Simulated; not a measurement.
# One shape, several levels: HO2 (hydroperoxy)

Wanted: a comparison of 4 runs (U-r2SCAN/STO-3G, UPBE/STO-3G, USVWN5/STO-3G, RPA@PBE/STO-3G) of HO2 (hydroperoxy). 

The results are computed with an electronic-structure code.

50 further runs of the same task are left out: 16 that didn't finish, 34 set aside as unsound or not needed.

**What is known from experiment.**

Laser magnetic resonance on the gaseous radical gives the rotational constants. An early determination, taken from a reference work, has A = 20.358 ± 0.003 cm⁻¹, B = 1.1179 ± 0.0008 cm⁻¹ and C = 1.0567 ± 0.0005 cm⁻¹ [3].

Matrix-isolation spectroscopy gives the vibrational fundamentals. A reference work lists the O–H stretch at 3414 cm⁻¹, the bend at 1389 cm⁻¹ and the O–O stretch at 1101 cm⁻¹ [8]. Infrared spectra of carbon-doped solid argon at 10 K, irradiated with vacuum-ultraviolet light, show a band at 1388.5 cm⁻¹ that is assigned to HOO and labelled ν₁ [7]. Its position is that of the bend, usually numbered ν₂. The O–H stretch needs the most care in a comparison: a harmonic calculation on the free molecule should lie higher by roughly 250 cm⁻¹, mostly through anharmonicity, with a matrix shift of some 20 cm⁻¹ included.

Electron spectroscopy of the gas gives a vertical ionisation energy of 11.5 eV for the outermost valence shell [1]. Another reference work gives a first ionisation energy of 11.35 ± 0.01 eV [2]. The lower figure is what would be expected of an adiabatic threshold, so the two need not conflict.

Thermochemical compilations give the enthalpy of formation of the gas from the elements. One evaluation has 15.2 kJ/mol at 0 K and 12.3 kJ/mol at 298 K [4]. An older 298 K value of 13.8 ± 3.3 kJ/mol [6] agrees with the latter within its uncertainty, whereas another old value, 22.2 ± 8 kJ/mol [5], is too high. Zero-point motion raises the 0 K enthalpy by roughly 15 kJ/mol over a purely electronic reaction energy, because the radical holds more zero-point energy than the H₂ and O₂ from which it is formed.

Sources

[1] a printed reference work, on molecular photoionization in astrophysics and aeronomy
[2] a printed reference work, on ionisation energies of gas-phase atoms and small molecules
[3] a printed reference work, on laser magnetic resonance spectra of gaseous free radicals
[4] a printed reference work, on gas-phase enthalpies of formation of atmospheric species
[5] a printed reference work, on heats of formation of free radicals
[6] a printed reference work, on standard thermodynamic properties of minerals and gases
[7] "Laboratory experiments on the low temperature formation of carbonaceous grains in the ISM" (2017, arXiv:1710.08445)
[8] a printed reference work, on vibrational frequencies of small inorganic molecules

The runs below aren't set against these values.

## Step 1: The system as given

HO2: 3 atoms, total charge 0, spin state doublet. SMILES: `[O]O`. The O2–O1 distance was set to 3.272 Å, away from the relaxed value. At this shape a bond of the SMILES string is far longer than usual.

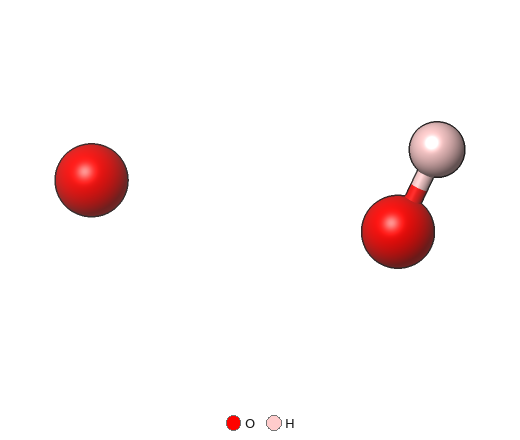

The structure, seen from a chosen angle (oxygen red, hydrogen pink).

## Step 2: The energy at U-r2SCAN/STO-3G (run 1)

File job.yaml:

```yaml
crystal:
  periodic: [false, false, false]
  atoms:
    - {symbol: O, position_ang: [-0.521063, 2.893957, 0.037034]}
    - {symbol: O, position_ang: [-0.244540, -0.359400, -0.172440]}
    - {symbol: H, position_ang: [0.599690, -0.582550, 0.261090]}
basis:
  gaussian:
    orbitals: STO-3G
magnetization:
  spin_polarized: true
  initial_magnetization: 1
hamiltonian:
  xc: {name: r2SCAN}
accuracy: high
```

Launch:

```sh
$ dft run job.yaml --threads 1 --pin off --max-ram 3480MiB --events-out events.jsonl --progress --plain --runs-dir runs
```

The program printed:

```text
Warning: RAYON_NUM_THREADS=1 ignored (pool sized by the plan → 1); use --threads N
Functional definition: r2SCAN
  name "r2SCAN"
  parameter k0 = 0.174
  parameter k1 = 0.065
  parameter a1 = 4.9479
  exchange = r2scan_x(k0 = k0, k1 = k1, a1 = a1)
  correlation = r2scan_c
154 factors; integrals over basis functions are off by at most 3.3e-8 eV
mean field evaluation 1: about -4024.8134 eV, gradient 2.0e1 eV
mean field evaluation 2: about -3963.7575 eV, gradient 4.6e1 eV
mean field evaluation 4: about -3884.5902 eV, gradient 5.7e0 eV
mean field evaluation 8: about -4044.0055 eV, gradient 5.7e0 eV
mean field evaluation 16: about -4045.0557 eV, gradient 9.4e-2 eV
mean field evaluation 32: about -4045.0509 eV, gradient 1.2e-2 eV
mean field evaluation 64: about -3884.4868 eV, gradient 5.5e0 eV
mean field evaluation 96: about -4045.0515 eV, gradient 6.3e-3 eV
mean field evaluation 128: about -4045.0346 eV, gradient 8.0e-2 eV
mean field -4045.05062259 eV, -148.6528685463 hartree, gradient 1.9e-8 eV, S^2 1.751037; 10 other end points of the search recorded, 0 dependent functions left out
reference -4045.05062305 eV, -148.6528685634 hartree; 9, 8 occupied and 2, 3 virtual orbitals, 154 factors
Total energy: -4045.05062305 eV, -148.6528685634 hartree
```

It took 29 s on 1 thread of Arm Neoverse V2, shared host; peak memory 0.15 GiB.

## Step 3: A single-point energy at UPBE/STO-3G (run 2)

File in.yaml:

```yaml
crystal:
  periodic: [false, false, false]
  atoms:
    - {symbol: O, position_ang: [-0.521063, 2.893957, 0.037034]}
    - {symbol: O, position_ang: [-0.244540, -0.359400, -0.172440]}
    - {symbol: H, position_ang: [0.599690, -0.582550, 0.261090]}
basis:
  gaussian:
    orbitals: STO-3G
magnetization:
  spin_polarized: true
  initial_magnetization: 1
hamiltonian:
  xc: pbe
accuracy: high
```

Launch:

```sh
$ dft run in.yaml --threads 1 --pin off --max-ram 3480MiB --events-out events.jsonl --progress --plain --runs-dir runs
```

The program printed, cut to the lines that bear on the results:

```text
Warning: RAYON_NUM_THREADS=1 ignored (pool sized by the plan → 1); use --threads N
Functional definition: PBE
  name "PBE"
[...]
154 factors; integrals over basis functions are off by at most 3.3e-8 eV
[...]
mean field -4041.49604891 eV, -148.5222403730 hartree, gradient 8.4e-9 eV, S^2 1.750311; 17 other end points of the search recorded, 0 dependent functions left out
reference -4041.49605017 eV, -148.5222404192 hartree; 9, 8 occupied and 2, 3 virtual orbitals, 154 factors
Total energy: -4041.49605017 eV, -148.5222404192 hartree
```

Run time: 18 s. Hardware: 1 thread of Arm Neoverse V2, shared host; peak memory 0.091 GiB.

Run 3 isn't shown in full; the table further down has it.

## Step 4: The energy at RPA@PBE/STO-3G (run 4)

File molecule.yaml:

```yaml
crystal:
  periodic: [false, false, false]
  atoms:
    - symbol: O
      position_ang: [-0.521063, 2.893957, 0.037034]
    - symbol: O
      position_ang: [-0.244540, -0.359400, -0.172440]
    - symbol: H
      position_ang: [0.599690, -0.582550, 0.261090]
basis:
  gaussian: {orbitals: STO-3G}
magnetization: {spin_polarized: true, initial_magnetization: 1}
hamiltonian: {xc: {name: PBE}}
correlation: {method: rpa, frozen_orbitals: {H: 0, O: 1}}
accuracy: high
```

Launch:

```sh
$ dft run molecule.yaml --threads 1 --pin off --max-ram 3480MiB --events-out events.jsonl --progress --plain --runs-dir runs
```

The program printed, cut to the lines that bear on the results:

```text
Warning: RAYON_NUM_THREADS=1 ignored (pool sized by the plan → 1); use --threads N
[... 2 set-up lines as earlier in the session ...]
[...]
154 factors; integrals over basis functions are off by at most 3.3e-8 eV
[...]
mean field -4041.49604891 eV, -148.5222403730 hartree, gradient 1.2e-8 eV, S^2 1.750311; 19 other end points of the search recorded, 0 dependent functions left out
2 core orbitals not correlated: weight in the atoms' cores, before any rotation towards them, 1.000 or more for the frozen orbitals, at most 0.000 for the correlated occupied ones
reference -4031.80694978 eV, -148.1661725475 hartree; 7, 6 occupied and 2, 3 virtual orbitals, 154 factors
Total energy: -4034.38697072 eV, -148.2609865684 hartree
```

It took 33 s on 1 thread of Arm Neoverse V2, shared host; peak memory 0.097 GiB.

## Step 5: All runs side by side

```
run            level  frozen core orbitals  energy (Eh)   ⟨S²⟩  wall time
  1  U-r2SCAN/STO-3G                     –  -148.652869  1.751       29 s
  2      UPBE/STO-3G                     –  -148.522240  1.750       18 s
  3    USVWN5/STO-3G                     –  -147.526547  1.751      5.7 s
  4   RPA@PBE/STO-3G                     2  -148.260987  1.750       33 s
```

## Step 6: Outcome

| quantity | value |
| --- | --- |
| run 4: total energy | -148.26099 Eh |
| run 4: RPA correlation energy (valence) | -94.8 mEh |
| run 4: ⟨S²⟩ of the reference determinant | 1.750 |

**Reading.** Totals of different functionals can't be ranked against each other. In runs 1, 2, 3, 4 the basis is minimal, so the values are rough. Spin contamination of the reference: run 1 ⟨S²⟩ = 1.75, run 3 ⟨S²⟩ = 1.75, run 2 ⟨S²⟩ = 1.75, run 4 ⟨S²⟩ = 1.75. Where it is this large, the reference is a mixture of spin states, and values that rest on it are in doubt. All runs together took 86 s, the longest 33 s.
